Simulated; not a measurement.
# Cu3AsSe4: the cell at several levels of theory, part 4 of 4

Plane waves. The steps go on from the part before.

## Step 5: LDA: cell and atoms

It starts from the cell of step 2.

Contents of input.yaml:

```yaml
crystal:
  lattice:
    - [-2.8205223074, 2.8205223074, 5.579421178]
    - [2.8205223074, -2.8205223074, 5.579421178]
    - [2.8205223074, 2.8205223074, -5.579421178]
  atoms:
    - { symbol: Cu, position: [0.25, 0.75, 0.5] }
    - { symbol: Cu, position: [0.75, 0.25, 0.5] }
    - { symbol: Cu, position: [0.5, 0.5, 0.0] }
    - { symbol: As, position: [0.0, 0.0, 0.0] }
    - { symbol: Se, position: [0.8730986438, 0.3866737375, 0.0] }
    - { symbol: Se, position: [0.1269013562, 0.1269013562, 0.5135750937] }
    - { symbol: Se, position: [0.3866737375, 0.8730986438, 0.0] }
    - { symbol: Se, position: [0.6133262625, 0.6133262625, 0.4864249063] }
kpoints:
  mp_grid: { grid: [6, 6, 6] }
hamiltonian:
  xc: lda
scf:
  occupations: { method: fermi_dirac, width: 0.02 }
relax:
  f_tol: 0.005
  cell: {}
```

Started as:

```bash
dft run input.yaml --threads 8 --pin off --max-ram 20275MiB --backend cpu --events-out ev --progress --plain --runs-dir out
```

Output:

```text
Warning: RAYON_NUM_THREADS=8 ignored (pool sized by the plan → 8); use --threads N
Engine: dft, x86_64-unknown-linux-gnu
Pseudopotentials: kind: paw
Pseudopotential: Cu, paw, valence charge 19, recommended cutoff 420 eV (normal), Cu.paw
Pseudopotential: As, paw, valence charge 15, recommended cutoff 420 eV (normal), As.paw
Pseudopotential: Se, paw, valence charge 16, recommended cutoff 420 eV (normal), Se.paw
Functional definition: SPW92
  exchange = slater_x
  correlation = pw_c
Crystal: 8 atoms, lattice volume = 177.545 Å³
Basis set: ecut = 420 eV, 3491 PW (Γ)
Bands: 82, of which v1, the nominal top of the filled ones, is band 68 counted from 1 (67 counted from 0)
Symmetry: 8 space group operations
Space group: I-42m (ITA 121), of the structure as read, at distance tolerance 5.6e-5 Å
k-points: 30 of 216 (time reversal used)
Non-local potential: Cu, projectors of the file, l = 0: 3, l = 1: 2, l = 2: 3, l = 3: 1
Non-local potential: As, projectors of the file, l = 0: 2, l = 1: 2, l = 2: 3, l = 3: 1
Non-local potential: Se, projectors of the file, l = 0: 2, l = 1: 2, l = 2: 3, l = 3: 1
PAW form: soft (Blöchl's): semilocal exchange-correlation on the pseudo side does not see the compensation charge
PAW frozen core: Cu, regenerated for the run's functional, and the local potential with it (the file was generated under x = pbe(κ = 0.804, μ = 0.2195149727645171), c = pbe(β = 0.06672455060314922))
PAW frozen core: As, regenerated for the run's functional, and the local potential with it (the file was generated under x = pbe(κ = 0.804, μ = 0.2195149727645171), c = pbe(β = 0.06672455060314922))
PAW frozen core: Se, regenerated for the run's functional, and the local potential with it (the file was generated under x = pbe(κ = 0.804, μ = 0.2195149727645171), c = pbe(β = 0.06672455060314922))
PAW one-centre angular grid: Cu, 590 points (default); XC on 64 Gauss nodes
PAW one-centre angular grid: As, 590 points (default); XC on 64 Gauss nodes
PAW one-centre angular grid: Se, 590 points (default); XC on 64 Gauss nodes
Initial density: superposition of atomic densities (neutral atoms: chi_scale 0, normalization atom), corrected by the library's trained network
Initial wavefunctions: pseudopotential atomic-orbital guess
Functional: x = slater, c = lda
SCF iter   1: F=—  HF=-45974.581882 eV  |F-HF|=—  |Δ(HF+E_count)|=         —  Δρ=1.36e-2  dr2=1.78e-1  ethr=1.77e-3  ⟨swp⟩=6.0  Hψ=8981  notcnv=0  defer=5
preconditioner: auto → LDOS  [metal: Δε(μ)=0.020 eV  Ē_g=9.059 eV  σ=0.020 eV  W_gap=0.23  n_scr=60 (ndim 8)  ℏωp=21.9 eV  f_vac=0.143  D(μ)=5.08/eV (n_scr^D=36)  β→1.0]
SCF iter   2: F=—  HF=-45974.586960 eV  |F-HF|=—  |Δ(HF+E_count)|=   5.08e-3  Δρ=1.02e-2  dr2=9.00e-2  ethr=1.31e-4  ⟨swp⟩=2.7  Hψ=5141  notcnv=0  defer=201
SCF iter   3: F=—  HF=-45974.552012 eV  |F-HF|=—  |Δ(HF+E_count)|=   3.49e-2  Δρ=3.22e-3  dr2=1.39e-2  ethr=6.62e-5  ⟨swp⟩=2.7  Hψ=4542  notcnv=0  defer=201
SCF iter   4: F=—  HF=-45974.551095 eV  |F-HF|=—  |Δ(HF+E_count)|=   9.17e-4  Δρ=2.21e-3  dr2=6.70e-3  ethr=1.02e-5  ⟨swp⟩=1.0  Hψ=2259  notcnv=0  defer=201
SCF iter   5: F=—  HF=-45974.550153 eV  |F-HF|=—  |Δ(HF+E_count)|=   9.42e-4  Δρ=6.52e-4  dr2=5.72e-4  ethr=4.93e-6  ⟨swp⟩=2.0  Hψ=2696  notcnv=0  defer=201
SCF iter   6: F=—  HF=-45974.550041 eV  |F-HF|=—  |Δ(HF+E_count)|=   1.11e-4  Δρ=8.53e-5  dr2=8.55e-6  ethr=4.20e-7  ⟨swp⟩=2.0  Hψ=2931  notcnv=0  defer=201
SCF iter   7: F=—  HF=-45974.550038 eV  |F-HF|=—  |Δ(HF+E_count)|=   3.74e-6  Δρ=2.24e-5  dr2=6.62e-7  ethr=6.29e-9  ⟨swp⟩=2.0  Hψ=3086  notcnv=0  defer=201
SCF iter   8: F=—  HF=-45974.550038 eV  |F-HF|=—  |Δ(HF+E_count)|=   8.65e-8  Δρ=1.63e-5  dr2=3.64e-7  ethr=7.35e-11  ⟨swp⟩=4.9  Hψ=9116  notcnv=0
SCF iter   9: F=—  HF=-45974.550038 eV  |F-HF|=—  |Δ(HF+E_count)|=   2.35e-8  Δρ=9.76e-6  dr2=1.33e-7  ethr=2.67e-10  ⟨swp⟩=1.0  Hψ=2259  notcnv=0  defer=201
SCF iter  10: F=-45974.550037 eV  HF=-45974.550037 eV  |F-HF|=4.92e-8  |Δ(HF+E_count)|=   1.09e-8  Δρ=5.69e-6  dr2=4.65e-8  ethr=7.35e-11  ⟨swp⟩=4.0  Hψ=6500  notcnv=0
SCF 1 converged in 10 iterations: F = -45974.550037 eV  dr2 = 4.65e-8
relax step   1: F+E_penalty+E_count = -45974.55003745 eV  Δ(F+E_penalty+E_count) = +0.000e0 eV  max|allowed force component| = 7.472e-2 eV/Å  Δτ_max = 0.0000 Å  P = -5.683 GPa  Ω = 177.545 Å³  (10 SCF iters, dr2 threshold 1.00e-7 eV, accepted)
Crystal: 8 atoms, lattice volume = 165.921 Å³
Basis set: ecut = 420 eV, 3227 PW (Γ)
Initial density: handed on by an earlier stage of this run
Initial wavefunctions: those handed on with the density
iter 1 solved again at ethr=3.12e-5 eV; its pass at ethr=3.10e-3 eV (dr2=4.25e-2 eV) is discarded
SCF iter   1: F=—  HF=-45974.835061 eV  |F-HF|=—  |Δ(HF+E_count)|=         —  Δρ=6.73e-3  dr2=4.44e-2  ethr=3.12e-5  ⟨swp⟩=2.7  Hψ=11620  notcnv=0
preconditioner: auto → LDOS  [metal: Δε(μ)=0.015 eV  Ē_g=9.480 eV  σ=0.020 eV  W_gap=0.18  n_scr=60 (ndim 8)  ℏωp=22.7 eV  f_vac=0.107  D(μ)=4.87/eV (n_scr^D=34)  β→1.0]
SCF iter   2: F=—  HF=-45974.832145 eV  |F-HF|=—  |Δ(HF+E_count)|=   2.92e-3  Δρ=4.32e-3  dr2=1.91e-2  ethr=3.12e-5  ⟨swp⟩=3.0  Hψ=5037  notcnv=0
SCF iter   3: F=—  HF=-45974.826542 eV  |F-HF|=—  |Δ(HF+E_count)|=   5.60e-3  Δρ=3.21e-3  dr2=1.15e-2  ethr=1.40e-5  ⟨swp⟩=2.4  Hψ=4934  notcnv=0
SCF iter   4: F=—  HF=-45974.825312 eV  |F-HF|=—  |Δ(HF+E_count)|=   1.23e-3  Δρ=2.03e-3  dr2=4.48e-3  ethr=8.48e-6  ⟨swp⟩=1.2  Hψ=2481  notcnv=0
SCF iter   5: F=—  HF=-45974.824499 eV  |F-HF|=—  |Δ(HF+E_count)|=   8.13e-4  Δρ=5.08e-4  dr2=3.19e-4  ethr=3.29e-6  ⟨swp⟩=2.0  Hψ=2916  notcnv=0
SCF iter   6: F=—  HF=-45974.824409 eV  |F-HF|=—  |Δ(HF+E_count)|=   8.98e-5  Δρ=8.98e-5  dr2=1.18e-5  ethr=2.35e-7  ⟨swp⟩=2.0  Hψ=2937  notcnv=0
SCF iter   7: F=—  HF=-45974.824409 eV  |F-HF|=—  |Δ(HF+E_count)|=   4.95e-7  Δρ=5.29e-5  dr2=3.39e-6  ethr=8.68e-9  ⟨swp⟩=2.1  Hψ=3073  notcnv=0
SCF iter   8: F=-45974.824408 eV  HF=-45974.824408 eV  |F-HF|=2.99e-7  |Δ(HF+E_count)|=   3.88e-7  Δρ=1.55e-5  dr2=3.68e-7  ethr=5.88e-10  ⟨swp⟩=3.0  Hψ=9351  notcnv=0
SCF 2 converged in 8 iterations: F = -45974.824408 eV  dr2 = 3.68e-7
relax step   2: F+E_penalty+E_count = -45974.82440816 eV  Δ(F+E_penalty+E_count) = -2.744e-1 eV  max|allowed force component| = 9.782e-2 eV/Å  Δτ_max = 0.0011 Å  P = -1.536 GPa  Ω = 165.921 Å³  energy of the carried Pulay correction = +3.137e-3 eV  (8 SCF iters, dr2 threshold 8.00e-7 eV, accepted)
Crystal: 8 atoms, lattice volume = 161.960 Å³
Basis set: ecut = 420 eV, 3139 PW (Γ)
iter 1 solved again at ethr=1.35e-5 eV; its pass at ethr=3.10e-3 eV (dr2=1.84e-2 eV) is discarded
SCF iter   1: F=—  HF=-45974.848950 eV  |F-HF|=—  |Δ(HF+E_count)|=         —  Δρ=4.29e-3  dr2=1.88e-2  ethr=1.35e-5  ⟨swp⟩=3.0  Hψ=9871  notcnv=0
preconditioner: auto → LDOS  [metal: Δε(μ)=0.015 eV  Ē_g=9.626 eV  σ=0.020 eV  W_gap=0.18  n_scr=60 (ndim 8)  ℏωp=23.0 eV  f_vac=0.105  D(μ)=4.77/eV (n_scr^D=34)  β→1.0]
SCF iter   2: F=—  HF=-45974.847375 eV  |F-HF|=—  |Δ(HF+E_count)|=   1.58e-3  Δρ=1.95e-3  dr2=3.63e-3  ethr=1.35e-5  ⟨swp⟩=2.2  Hψ=4717  notcnv=0
SCF iter   3: F=—  HF=-45974.846698 eV  |F-HF|=—  |Δ(HF+E_count)|=   6.77e-4  Δρ=2.22e-3  dr2=5.35e-3  ethr=2.67e-6  ⟨swp⟩=2.0  Hψ=4921  notcnv=0
SCF iter   4: F=—  HF=-45974.845979 eV  |F-HF|=—  |Δ(HF+E_count)|=   7.19e-4  Δρ=1.19e-3  dr2=1.46e-3  ethr=2.67e-6  ⟨swp⟩=2.0  Hψ=2633  notcnv=0
SCF iter   5: F=—  HF=-45974.845715 eV  |F-HF|=—  |Δ(HF+E_count)|=   2.64e-4  Δρ=2.34e-4  dr2=5.74e-5  ethr=1.07e-6  ⟨swp⟩=2.0  Hψ=2901  notcnv=0
SCF iter   6: F=—  HF=-45974.845642 eV  |F-HF|=—  |Δ(HF+E_count)|=   7.27e-5  Δρ=7.83e-5  dr2=6.84e-6  ethr=4.22e-8  ⟨swp⟩=2.0  Hψ=3027  notcnv=0
SCF iter   7: F=-45974.845641 eV  HF=-45974.845642 eV  |F-HF|=4.46e-7  |Δ(HF+E_count)|=   8.59e-7  Δρ=1.90e-5  dr2=5.26e-7  ethr=5.88e-10  ⟨swp⟩=3.0  Hψ=9362  notcnv=0
SCF 3 converged in 7 iterations: F = -45974.845641 eV  dr2 = 5.26e-7
relax step   3: F+E_penalty+E_count = -45974.84564109 eV  Δ(F+E_penalty+E_count) = -2.123e-2 eV  max|allowed force component| = 2.136e-2 eV/Å  Δτ_max = 0.0148 Å  P = +0.317 GPa  Ω = 161.960 Å³  energy of the carried Pulay correction = +4.256e-3 eV  (7 SCF iters, dr2 threshold 8.00e-7 eV, accepted)
Crystal: 8 atoms, lattice volume = 162.582 Å³
iter 1 solved again at ethr=1.23e-7 eV; its pass at ethr=3.10e-3 eV (dr2=1.67e-4 eV) is discarded
SCF iter   1: F=—  HF=-45974.846411 eV  |F-HF|=—  |Δ(HF+E_count)|=         —  Δρ=3.40e-4  dr2=1.62e-4  ethr=1.23e-7  ⟨swp⟩=2.2  Hψ=10013  notcnv=0
preconditioner: auto → LDOS  [metal: Δε(μ)=0.014 eV  Ē_g=9.626 eV  σ=0.020 eV  W_gap=0.17  n_scr=60 (ndim 8)  ℏωp=22.9 eV  f_vac=0.109  D(μ)=4.77/eV (n_scr^D=34)  β→1.0]
SCF iter   2: F=—  HF=-45974.846389 eV  |F-HF|=—  |Δ(HF+E_count)|=   2.26e-5  Δρ=2.34e-4  dr2=6.46e-5  ethr=1.19e-7  ⟨swp⟩=2.0  Hψ=4163  notcnv=0
SCF iter   3: F=—  HF=-45974.846372 eV  |F-HF|=—  |Δ(HF+E_count)|=   1.64e-5  Δρ=1.30e-4  dr2=1.95e-5  ethr=4.75e-8  ⟨swp⟩=2.0  Hψ=4499  notcnv=0
SCF iter   4: F=—  HF=-45974.846368 eV  |F-HF|=—  |Δ(HF+E_count)|=   3.72e-6  Δρ=4.91e-5  dr2=4.60e-6  ethr=1.43e-8  ⟨swp⟩=2.0  Hψ=3059  notcnv=0
SCF iter   5: F=—  HF=-45974.846368 eV  |F-HF|=—  |Δ(HF+E_count)|=   5.32e-7  Δρ=2.20e-5  dr2=9.01e-7  ethr=3.39e-9  ⟨swp⟩=1.6  Hψ=2490  notcnv=0
SCF iter   6: F=-45974.846368 eV  HF=-45974.846368 eV  |F-HF|=1.93e-7  |Δ(HF+E_count)|=   1.11e-7  Δρ=1.13e-5  dr2=1.63e-7  ethr=2.01e-10  ⟨swp⟩=4.5  Hψ=8472  notcnv=0
SCF 4 converged in 6 iterations: F = -45974.846368 eV  dr2 = 1.63e-7
relax step   4: F+E_penalty+E_count = -45974.84636759 eV  Δ(F+E_penalty+E_count) = -7.265e-4 eV  max|allowed force component| = 1.143e-2 eV/Å  Δτ_max = 0.0027 Å  P = +0.021 GPa  Ω = 162.582 Å³  energy of the carried Pulay correction = +4.078e-3 eV  (6 SCF iters, dr2 threshold 2.73e-7 eV, accepted)
Crystal: 8 atoms, lattice volume = 162.645 Å³
iter 1 solved again at ethr=1.58e-7 eV; its pass at ethr=3.10e-3 eV (dr2=2.15e-4 eV) is discarded
SCF iter   1: F=—  HF=-45974.846488 eV  |F-HF|=—  |Δ(HF+E_count)|=         —  Δρ=4.01e-4  dr2=2.17e-4  ethr=1.58e-7  ⟨swp⟩=2.7  Hψ=7806  notcnv=0
preconditioner: auto → LDOS  [metal: Δε(μ)=0.012 eV  Ē_g=9.623 eV  σ=0.020 eV  W_gap=0.15  n_scr=60 (ndim 8)  ℏωp=22.9 eV  f_vac=0.109  D(μ)=4.60/eV (n_scr^D=30)  β→1.0]
SCF iter   2: F=—  HF=-45974.846465 eV  |F-HF|=—  |Δ(HF+E_count)|=   2.31e-5  Δρ=1.11e-4  dr2=1.83e-5  ethr=1.58e-7  ⟨swp⟩=2.0  Hψ=3195  notcnv=0
SCF iter   3: F=—  HF=-45974.846471 eV  |F-HF|=—  |Δ(HF+E_count)|=   5.60e-6  Δρ=1.79e-4  dr2=3.70e-5  ethr=1.34e-8  ⟨swp⟩=2.0  Hψ=4500  notcnv=0
SCF iter   4: F=—  HF=-45974.846462 eV  |F-HF|=—  |Δ(HF+E_count)|=   8.44e-6  Δρ=2.27e-5  dr2=1.52e-6  ethr=1.34e-8  ⟨swp⟩=2.0  Hψ=4500  notcnv=0
SCF iter   5: F=—  HF=-45974.846443 eV  |F-HF|=—  |Δ(HF+E_count)|=   1.91e-5  Δρ=3.30e-5  dr2=1.16e-6  ethr=1.12e-9  ⟨swp⟩=2.0  Hψ=4500  notcnv=0
SCF iter   6: F=-45974.846443 eV  HF=-45974.846443 eV  |F-HF|=3.52e-9  |Δ(HF+E_count)|=   2.58e-7  Δρ=2.25e-6  dr2=6.46e-9  ethr=6.00e-12  ⟨swp⟩=3.2  Hψ=11073  notcnv=0
SCF 5 converged in 6 iterations: F = -45974.846443 eV  dr2 = 6.46e-9
relax step   5: F+E_penalty+E_count = -45974.84644308 eV  Δ(F+E_penalty+E_count) = -7.549e-5 eV  max|allowed force component| = 1.135e-3 eV/Å  Δτ_max = 0.0031 Å  P = -0.001 GPa  Ω = 162.645 Å³  energy of the carried Pulay correction = +4.060e-3 eV  (6 SCF iters, dr2 threshold 8.16e-9 eV, accepted)
Initial wavefunctions: pseudopotential atomic-orbital guess (no wavefunctions were taken with the density)
iter 1 solved again at ethr=1.21e-7 eV; its pass at ethr=3.10e-3 eV (dr2=1.65e-4 eV) is discarded
SCF iter   1: F=—  HF=-45974.842331 eV  |F-HF|=—  |Δ(HF+E_count)|=         —  Δρ=1.23e-4  dr2=2.92e-6  ethr=1.21e-7  ⟨swp⟩=3.1  Hψ=15864  notcnv=0
preconditioner: auto → LDOS  [metal: Δε(μ)=0.012 eV  Ē_g=9.626 eV  σ=0.020 eV  W_gap=0.15  n_scr=60 (ndim 8)  ℏωp=22.9 eV  f_vac=0.110  D(μ)=4.63/eV (n_scr^D=30)  β→1.0]
SCF iter   2: F=—  HF=-45974.842367 eV  |F-HF|=—  |Δ(HF+E_count)|=   3.58e-5  Δρ=1.02e-4  dr2=9.83e-6  ethr=2.15e-9  ⟨swp⟩=2.4  Hψ=4587  notcnv=0
SCF iter   3: F=—  HF=-45974.842363 eV  |F-HF|=—  |Δ(HF+E_count)|=   3.51e-6  Δρ=3.09e-5  dr2=8.77e-7  ethr=2.15e-9  ⟨swp⟩=2.0  Hψ=4501  notcnv=0
SCF iter   4: F=—  HF=-45974.842363 eV  |F-HF|=—  |Δ(HF+E_count)|=   3.10e-7  Δρ=2.31e-5  dr2=6.06e-7  ethr=6.45e-10  ⟨swp⟩=2.0  Hψ=4500  notcnv=0
SCF iter   5: F=—  HF=-45974.842363 eV  |F-HF|=—  |Δ(HF+E_count)|=   5.42e-8  Δρ=1.75e-5  dr2=3.20e-7  ethr=4.46e-10  ⟨swp⟩=1.0  Hψ=2460  notcnv=0
SCF iter   6: F=—  HF=-45974.842363 eV  |F-HF|=—  |Δ(HF+E_count)|=   5.73e-8  Δρ=4.59e-6  dr2=2.16e-8  ethr=2.35e-10  ⟨swp⟩=2.0  Hψ=2841  notcnv=0
SCF iter   7: F=—  HF=-45974.842363 eV  |F-HF|=—  |Δ(HF+E_count)|=   3.67e-9  Δρ=8.44e-7  dr2=6.90e-10  ethr=1.59e-11  ⟨swp⟩=2.0  Hψ=2969  notcnv=0
SCF iter   8: F=-45974.842363 eV  HF=-45974.842363 eV  |F-HF|=5.82e-11  |Δ(HF+E_count)|=  1.02e-10  Δρ=1.70e-7  dr2=3.38e-11  ethr=1.00e-12  ⟨swp⟩=4.0  Hψ=10370  notcnv=0
SCF 6 converged in 8 iterations: F = -45974.842363 eV  dr2 = 3.38e-11
relax step   6: F+E_penalty+E_count = -45974.84236267 eV  Δ(F+E_penalty+E_count) = +4.080e-3 eV  max|allowed force component| = 1.087e-3 eV/Å  Δτ_max = 0.0000 Å  P = -0.001 GPa  Ω = 162.645 Å³  stress off target by 3.54e-3 GPa  SCF on the basis re-selected at this cell (its energy is not comparable with the rows above)  (8 SCF iters)
basis re-selected at this cell: Δ(F+E_penalty+E_count) = +4.080e-3 eV, ΔP = -0.000 GPa vs the last step (what re-selecting the basis moved, of the pressure what is left beyond the Pulay correction that the steps carried, after the strain that the cell walked since its last selection, with what the two solves' SCF thresholds leave and, on support functions, any second-order correction that the steps lacked; it is no measure of the basis error at this ecutwfc). The dense FFT grid was sized anew with the basis: this SCF ran on 45×45×45 points, the steps before it on 48×48×48, so part of this shift can come from that change (see relax.cell in the input reference). This SCF's stress stands 3.54e-3 GPa from its target on what of the cell is left free (relax.cell.stress_tol is 5.00e-2 GPa) and its largest allowed force component is 1.09e-3 eV/Å (relax.f_tol is 5.00e-3 eV/Å): within both
SCF converged after 8 iterations
Free energy (F): -45974.842363 eV
Harris-Foulkes:  -45974.842363 eV  (|F-HF|=5.82e-11)
Internal energy: -45974.836694 eV  (E = F + TS)
E sigma→0 (E₀):  -45974.839529 eV
Entropy (-TS):   -0.005668 eV (-0.709 meV/atom)
Fermi energy:    9.680305 eV
--- Per-component energies (eV) ---
  E_band       = -3203.852824
  E_kinetic    = 1483.089146
  E_local      = -27428.011196  (includes V_loc(G=0)·N_el)
  E_nonlocal   = -1823.772516
  E_hartree    = 12839.514600
  E_xc         = -760.292641
  E_vxc        = -819.822635  (∫ρ·V_xc dr)
  E_paw        = -13851.924364  (= ΣΔE_a)
  E_vpaw       = -294.363515  (= ΣTr[D̂ρ^β])
  E_aug_tail   = -0.001724  (compensation charges beyond the density's cutoff)
  E_ewald      = -16445.731659
  E_core_change = 12.293659  (= ΣΔE_core)
  E_smearing   = -0.005668  (= −TS)
  E_closure    = 0.000000  (closes the sum)
  Σ components = -45974.842363   (vs F -45974.842363, Δ=0.00e0)
--- Forces (eV/Å), atoms counted from 1 ---
  atom   1  Cu     0.00000000     0.00000000    -0.00000000
  atom   2  Cu     0.00000000     0.00000000     0.00000000
  atom   3  Cu    -0.00000000     0.00000000     0.00000000
  atom   4  As    -0.00000000     0.00000000     0.00000000
  atom   5  Se    -0.00108695     0.00108695    -0.00097094
  atom   6  Se    -0.00108695    -0.00108695     0.00097094
  atom   7  Se     0.00108695    -0.00108695    -0.00097094
  atom   8  Se     0.00108695     0.00108695     0.00097094
  max |Σ_I F_I| component: 2.95e-17 eV/Å
--- Stress (GPa, compression-positive) ---
       -0.000389      -0.000000      -0.000000
       -0.000000      -0.000389      -0.000000
        0.000000      -0.000000      -0.003541
  P = ⅓ Tr σ = -0.0014 GPa (-0.014 kbar)
--- Relaxed structure (5 steps of the walk, 5 accepted, 1 SCFs on fresh bases) ---
  F+E_penalty+E_count = -45974.84236267 eV   max|allowed force component| = 1.087e-3 eV/Å   (the final SCF, on the basis selected at the relaxed cell)
  cell:  # Å, volume = 162.6446 Å³
    - [-2.740988841552558, 2.740988841552558, 5.412090729278823]
    - [2.740988841552558, -2.740988841552558, 5.412090729278823]
    - [2.740988841552558, 2.740988841552558, -5.412090729278823]
  atoms:
    - { symbol: Cu, position: [0.25000000000000006, 0.75, 0.5] }
    - { symbol: Cu, position: [0.75, 0.25000000000000006, 0.5] }
    - { symbol: Cu, position: [0.5, 0.5, -6.246461960845116e-20] }
    - { symbol: As, position: [-2.3417598627169527e-20, -3.783251084450516e-20, -6.24646196084526e-20] }
    - { symbol: Se, position: [0.8719414805562905, 0.3897128731683256, 0.0] }
    - { symbol: Se, position: [0.12805851944370972, 0.12805851944370972, 0.5177713926120353] }
    - { symbol: Se, position: [0.3897128731683256, 0.8719414805562905, 0.0] }
    - { symbol: Se, position: [0.6102871268316743, 0.6102871268316743, 0.4822286073879648] }
```

Run time: 83 s. Hardware: 8 threads of Intel Xeon at 2.50GHz (Skylake/Cascade Lake), shared host; peak memory 1.1 GiB.

Step by step:

| step | energy change (meV/atom) | largest force (eV/Å) | pressure (GPa) | volume (Å³/atom) |
| --- | --- | --- | --- | --- |
| 1 | 0.0 | 0.0747 | -5.68 | 22.193 |
| 2 | -34.3 | 0.0978 | -1.54 | 20.740 |
| 3 | -37.0 | 0.0214 | 0.32 | 20.245 |
| 4 | -37.0 | 0.0114 | 0.02 | 20.323 |
| 5 | -37.1 | 0.0011 | 0.00 | 20.331 |
| 6 | -36.5 | 0.0011 | 0.00 | 20.331 |

Step 6 solves the same cell on a plane-wave basis chosen anew, so the energy can jump there without a move.

The table lists every geometry solved, with passes on a fresh basis, whose energies don't compare exactly with the rows above.

```
                       before   after   change
                a (Å)   5.641   5.482  -2.82 %
                c (Å)  11.159  10.824  -3.00 %
     volume (Å³/atom)  22.193  20.331  -8.39 %
shortest distance (Å)   2.404   2.329  -3.09 %
          space group   I-42m   I-42m     same
```

## Step 6: All levels compared

What follows sums up all 4 parts.

| level | a (Å) | c (Å) | volume (Å³/atom) | space group | SCF geometries |
| --- | --- | --- | --- | --- | --- |
| PBE | 5.641 | 11.159 | 22.193 | I-42m | 5 |
| r2SCAN | 5.564 | 11.052 | 21.388 | I-42m | 5 |
| PBEsol | 5.540 | 10.941 | 20.989 | I-42m | 6 |
| LDA | 5.482 | 10.824 | 20.331 | I-42m | 6 |

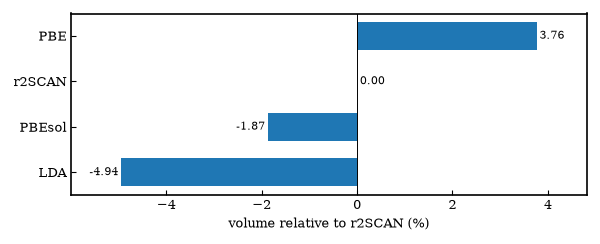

Relaxed volume of each level against r2SCAN.

In words: The first relaxation changed the volume by +4.0 % from the start. LDA gives the smallest cell and PBE the largest; they differ by 9.2 % in volume, a mean of 3.0 % in length.
